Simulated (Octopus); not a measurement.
# CH3F (fluoromethane) at SVWN5 (scalar, in the pseudopotentials, pseudodojo_pbe potentials, pseudopotentials pseudodojo_pbe, grid spacing 0.15 angstrom)

Aim: the energy change on altering one bond length of CH3F (fluoromethane) at SVWN5 (scalar, in the pseudopotentials, pseudodojo_pbe potentials, pseudopotentials pseudodojo_pbe, grid spacing 0.15 angstrom), from 2 runs. 

Program for the calculation: Octopus 16.4.

12 further runs of the same task are left out: 9 that didn't finish, 3 set aside as unsound or not needed.

**What is known from experiment.**

The species is fluoromethane, a symmetric top of C₃ᵥ symmetry, and most of the values are compiled ones from reference works. The compiled geometry has a C–F bond of 1.383 Å, a C–H bond of 1.100 Å and an H–C–H angle of 110.6° [6]; a rounded C–F length of 139 pm is also tabulated [10]. Hard X-ray diffraction on the fluid near and above its critical point gave a C–F distance of 1.416 ± 0.008 Å, independent of density [9]. This distance, called an equilibrium one in the source, comes from a Debye-equation fit with a separate displacement parameter [9]. It exceeds the compiled 1.383 Å by 0.033 Å, about four times its stated uncertainty, and is unusually long for this molecule, so it is a poor reference for the free-molecule geometry. The rotational constant B, perpendicular to the symmetry axis, is 25536.12 MHz [8]. An older microwave value of 0.851204 cm⁻¹ [7] is about 0.07% lower on conversion; the former is preferred because it matches the well-established ground-state constant.

The C–F stretch ν₃ of the isolated monomer lies at 1048.6 cm⁻¹ in the infrared [13]. An older compiled value puts the CH₃ deformation ν₂ at 1468 cm⁻¹ [14], but this figure is closer to the degenerate deformation ν₅, which lies slightly above ν₂, so the assignment is doubtful. The electric dipole moment is given as 6.19 × 10⁻³⁰ C m [1], 1.85 D [2] and 1.858 D [3], which agree to within 0.01 D. The mean static polarisability, from the dielectric constant, is 3.30 × 10⁻⁴⁰ C² m² J⁻¹ [1].

Photoelectron spectroscopy gives an adiabatic ionisation energy of 12.54 eV and a vertical one of 13.05 eV for the 2e orbital [4]; another compilation has 12.47 eV for the first ionisation energy [5]. The vertical value is the one to set beside a calculation at the fixed geometry of the neutral molecule. Core-level binding energies from X-ray photoelectron spectroscopy are 293.6 ± 0.2 eV for C 1s and 692.4 ± 0.2 eV for F 1s [11]. The proton affinity is 598.9 kJ/mol [12], and the C–F bond strength, for dissociation into CH₃ and F, is 460 kJ/mol [10]. Relative to a static calculation, anharmonicity lowers the C–F stretch by roughly 20–30 cm⁻¹, zero-point energy lowers the bond strength by roughly 25 kJ/mol, and the dielectric polarisability includes a positive vibrational part beyond the electronic one.

The compiled ¹H NMR shifts of the methyl protons are 4.26 ppm [18], 4.3 ppm [17] and 4.5 ppm [16], and the geminal ²J(H–H) coupling is −9.6 Hz [15]; these are suited only to coarse comparison.

Sources

[1] a printed reference work, on molecular polarisabilities and hyperpolarisabilities of small molecules
[2] a printed reference work, on gas-phase electric dipole moments of small molecules
[3] a printed reference work, on permittivity and dipole moments of gases
[4] a printed reference work, on ionization energies of small gas-phase molecules
[5] a printed reference work, on gas-phase proton affinities and ionisation energies
[6] a printed reference work, on calculated and experimental geometries of small molecules
[7] a printed reference work, on microwave rotational spectroscopy of symmetric top molecules
[8] a printed reference work, on rotational energy levels of symmetric rotor molecules
[9] "The structure of fluid trifluoromethane and methylfluoride" (2000, arXiv:cond-mat/0006157)
[10] a printed reference work, on naming, properties and preparation of alkyl halides
[11] a printed reference work, on core-level binding energies of small gas molecules
[12] a printed reference work, on gas-phase proton affinities of small molecules
[13] a printed reference work, on infrared predissociation spectroscopy of size-selected molecular clusters
[14] a printed reference work, on photoelectron spectra of fluoromethanes and halogenated ethane
[15] a printed reference work, on geminal proton coupling constants in NMR spectroscopy
[16] a printed reference work, on proton NMR chemical shifts of organic groups
[17] a printed reference work, on proton NMR shifts, units and azeotrope tables
[18] a printed reference work, on proton NMR chemical shifts and substituent effects

The runs below aren't set against these values.

### Step 1. The system as given

CH3F has 5 atoms, charge 0, and is taken as a singlet. As SMILES, `CF`. The shape is that of a PBE0-D4/def2-TZVP optimisation.

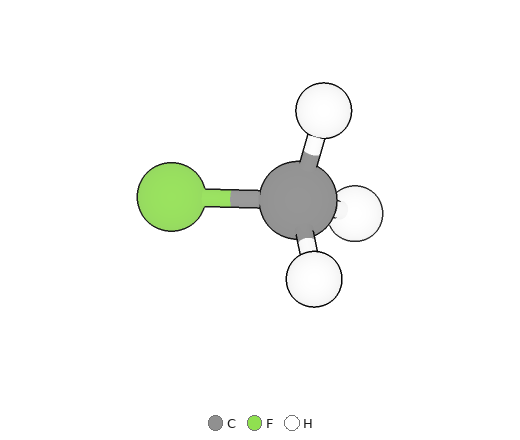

The structure, seen from a chosen angle (carbon grey, fluorine green, hydrogen white).

### Step 2. Energy and forces at SVWN5 (scalar, in the pseudopotentials, pseudodojo_pbe potentials, pseudopotentials pseudodojo_pbe, grid spacing 0.15 angstrom)

Input file geometry.xyz:

```xyz
5

C     -0.050720     0.032900     0.007820
F      1.094080    -0.710500    -0.168580
H     -0.918720    -0.626900    -0.057980
H     -0.104820     0.796000    -0.771980
H     -0.019820     0.508500     0.990720
```

Run with:

```
$ OMP_NUM_THREADS=1 octopus > gs.log
```

Output:

```text
Version                : 16.4
************************** Calculation Mode **************************
Input: [CalculationMode = gs]
Input: [SpinComponents = unpolarized]
******************************* Space ********************************
Octopus will run in 3 dimension(s).
Octopus will treat the system as periodic in 0 dimension(s).
Input: [AllElectronType = no]
Input: [PseudopotentialSet = pseudodojo_pbe]
Reading Coordinates from geometry.xyz
****************************** Species *******************************
  Species 'C'
    type             : pseudopotential
    file format      : UPF2
    valence charge   : 4.0
    atomic number    :   6
    form on file     : kleinman-bylander
    lmax             : 1
    llocal           : -1
    projectors per l : 2
    total projectors : 4
    application form : kleinman-bylander
    orbitals         :  4
    bound orbitals   :  4
  Species 'F'
    type             : pseudopotential
    file format      : UPF2
    valence charge   : 7.0
    atomic number    :   9
    form on file     : kleinman-bylander
    lmax             : 2
    llocal           : -1
    projectors per l : 2
    total projectors : 6
    application form : kleinman-bylander
    orbitals         :  4
    bound orbitals   :  4
  Species 'H'
    type             : pseudopotential
    file format      : UPF2
[... 10 lines left out ...]
Refinement of some symmetry elements was terminated before convergence was reached.
[... 24 lines left out ...]
** Warning:
[... 51 lines left out ...]
** Warning:
[... 34 lines left out ...]
Converged eigenvectors: 0
#  State  Eigenvalue [eV]  Occupation    Error
[... 11 lines left out ...]
Converged eigenvectors: 0
#  State  Eigenvalue [eV]  Occupation    Error
[... 33 lines left out ...]
*********************** SCF CYCLE ITER #   11 ************************
 etot  = -8.78332920E+02 abs_ev   =  1.09E-02 rel_ev   =  5.49E-05
 ediff =        5.71E-04 abs_dens =  2.38E-04 rel_dens =  1.70E-05
*********************** SCF CYCLE ITER #   12 ************************
 etot  = -8.78335521E+02 abs_ev   =  1.85E-03 rel_ev   =  9.30E-06
 ediff =        9.56E-05 abs_dens =  5.52E-05 rel_dens =  3.94E-06
*********************** SCF CYCLE ITER #   13 ************************
 etot  = -8.78339135E+02 abs_ev   =  1.69E-03 rel_ev   =  8.50E-06
 ediff =        1.33E-04 abs_dens =  5.06E-05 rel_dens =  3.62E-06
*********************** SCF CYCLE ITER #   14 ************************
 etot  = -8.78338658E+02 abs_ev   =  5.75E-04 rel_ev   =  2.89E-06
 ediff =        1.75E-05 abs_dens =  1.15E-05 rel_dens =  8.21E-07
Converged eigenvectors: 0
#  State  Eigenvalue [eV]  Occupation    Error
      1      -30.047229    2.000000   ( 2.2E-06)
      2      -17.373441    2.000000   ( 4.7E-06)
      3      -12.269141    2.000000   ( 2.1E-06)
      4      -11.814926    2.000000   ( 8.7E-07)
      5      -11.814579    2.000000   ( 3.4E-06)
      6       -8.113206    2.000000   ( 1.9E-06)
      7       -8.112652    2.000000   ( 1.8E-06)
                                                                     ^
*********************** SCF CYCLE ITER #   15 ************************
 etot  = -8.78337963E+02 abs_ev   =  3.92E-04 rel_ev   =  1.97E-06
 ediff =        2.55E-05 abs_dens =  8.81E-06 rel_dens =  6.29E-07
Converged eigenvectors: 0
#  State  Eigenvalue [eV]  Occupation    Error
      1      -30.047203    2.000000   ( 8.1E-07)
      2      -17.373408    2.000000   ( 2.3E-06)
      3      -12.269115    2.000000   ( 1.4E-06)
      4      -11.814897    2.000000   ( 4.9E-07)
      5      -11.814550    2.000000   ( 1.9E-06)
      6       -8.113180    2.000000   ( 1.5E-06)
      7       -8.112626    2.000000   ( 1.5E-06)
                                                                     ^
Info: SCF converged in   15 iterations
** Warning:
**   Some of the states are not fully converged!
Info: Number of matrix-vector products:       1399
Octopus emitted 3 warnings.
```

It took 22 s on 1 thread of Arm Neoverse V2, shared host; peak memory 0.21 GiB.

### Step 3. The distorted shape, same level

Input file geometry.xyz:

```xyz
5

C     -0.047474    -0.012883     0.054605
F      1.097326    -0.756283    -0.121795
H     -0.915474    -0.672683    -0.011195
H     -0.117803     0.979134    -0.959121
H     -0.016574     0.462717     1.037505
```

Run with:

```
$ OMP_NUM_THREADS=1 octopus > gs.log
```

Output:

```text
Version                : 16.4
************************** Calculation Mode **************************
Input: [CalculationMode = gs]
Input: [SpinComponents = unpolarized]
******************************* Space ********************************
Octopus will run in 3 dimension(s).
Octopus will treat the system as periodic in 0 dimension(s).
Input: [AllElectronType = no]
Input: [PseudopotentialSet = pseudodojo_pbe]
Reading Coordinates from geometry.xyz
****************************** Species *******************************
  Species 'C'
    type             : pseudopotential
    file format      : UPF2
    valence charge   : 4.0
    atomic number    :   6
    form on file     : kleinman-bylander
    lmax             : 1
    llocal           : -1
    projectors per l : 2
    total projectors : 4
    application form : kleinman-bylander
    orbitals         :  4
    bound orbitals   :  4
  Species 'F'
    type             : pseudopotential
    file format      : UPF2
    valence charge   : 7.0
    atomic number    :   9
    form on file     : kleinman-bylander
    lmax             : 2
    llocal           : -1
    projectors per l : 2
    total projectors : 6
    application form : kleinman-bylander
    orbitals         :  4
    bound orbitals   :  4
  Species 'H'
    type             : pseudopotential
    file format      : UPF2
[... 33 lines left out ...]
** Warning:
[... 81 lines left out ...]
Converged eigenvectors: 0
#  State  Eigenvalue [eV]  Occupation    Error
[... 11 lines left out ...]
Converged eigenvectors: 0
#  State  Eigenvalue [eV]  Occupation    Error
[... 42 lines left out ...]
*********************** SCF CYCLE ITER #   14 ************************
 etot  = -8.77465008E+02 abs_ev   =  4.92E-03 rel_ev   =  2.49E-05
 ediff =        2.70E-04 abs_dens =  8.74E-05 rel_dens =  6.24E-06
*********************** SCF CYCLE ITER #   15 ************************
 etot  = -8.77462717E+02 abs_ev   =  1.09E-03 rel_ev   =  5.52E-06
 ediff =        8.42E-05 abs_dens =  3.59E-05 rel_dens =  2.56E-06
*********************** SCF CYCLE ITER #   16 ************************
 etot  = -8.77465217E+02 abs_ev   =  1.07E-03 rel_ev   =  5.40E-06
 ediff =        9.19E-05 abs_dens =  3.78E-05 rel_dens =  2.70E-06
*********************** SCF CYCLE ITER #   17 ************************
 etot  = -8.77465053E+02 abs_ev   =  1.50E-04 rel_ev   =  7.60E-07
 ediff =        6.03E-06 abs_dens =  4.57E-06 rel_dens =  3.27E-07
Converged eigenvectors: 0
#  State  Eigenvalue [eV]  Occupation    Error
      1      -30.247545    2.000000   ( 3.6E-07)
      2      -17.051741    2.000000   ( 1.3E-06)
      3      -12.378898    2.000000   ( 1.2E-06)
      4      -11.941294    2.000000   ( 2.0E-06)
      5      -11.245908    2.000000   ( 1.1E-06)
      6       -8.255473    2.000000   ( 7.3E-07)
      7       -7.770501    2.000000   ( 6.6E-07)
                                                                     ^
*********************** SCF CYCLE ITER #   18 ************************
 etot  = -8.77464685E+02 abs_ev   =  1.68E-04 rel_ev   =  8.48E-07
 ediff =        1.35E-05 abs_dens =  5.00E-06 rel_dens =  3.57E-07
Converged eigenvectors: 0
#  State  Eigenvalue [eV]  Occupation    Error
      1      -30.247531    2.000000   ( 3.1E-07)
      2      -17.051728    2.000000   ( 7.8E-07)
      3      -12.378886    2.000000   ( 6.3E-07)
      4      -11.941281    2.000000   ( 6.8E-07)
      5      -11.245896    2.000000   ( 6.5E-07)
      6       -8.255461    2.000000   ( 4.8E-07)
      7       -7.770492    2.000000   ( 5.1E-07)
                                                                     ^
Info: SCF converged in   18 iterations
** Warning:
**   Some of the states are not fully converged!
Info: Number of matrix-vector products:       1519
Octopus emitted 2 warnings.
```

It took 26 s on 1 thread of Arm Neoverse V2, shared host; peak memory 0.21 GiB.

### Step 4. Results

Level: SVWN5 (scalar, in the pseudopotentials, pseudodojo_pbe potentials, pseudopotentials pseudodojo_pbe, grid spacing 0.15 angstrom).

```
                                                         quantity         value
                                        first shape: total energy  -32.27833 Eh
                                       first shape: dipole moment        1.71 D
                                         first shape: HOMO energy      -8.11 eV
                                    distorted shape: total energy  -32.24623 Eh
                                   distorted shape: dipole moment        1.54 D
                                     distorted shape: HOMO energy      -7.77 eV
                        distorted shape: largest force on an atom    4.164 eV/Å
energy change with the C1–H4 bond stretched from 1.092 to 1.420 Å      0.873 eV
```

With the C1–H4 bond stretched from 1.092 to 1.420 Å the energy rises by 0.87 eV (20.1 kcal/mol). The first shape isn't relaxed at this level, so the change isn't measured from a minimum.
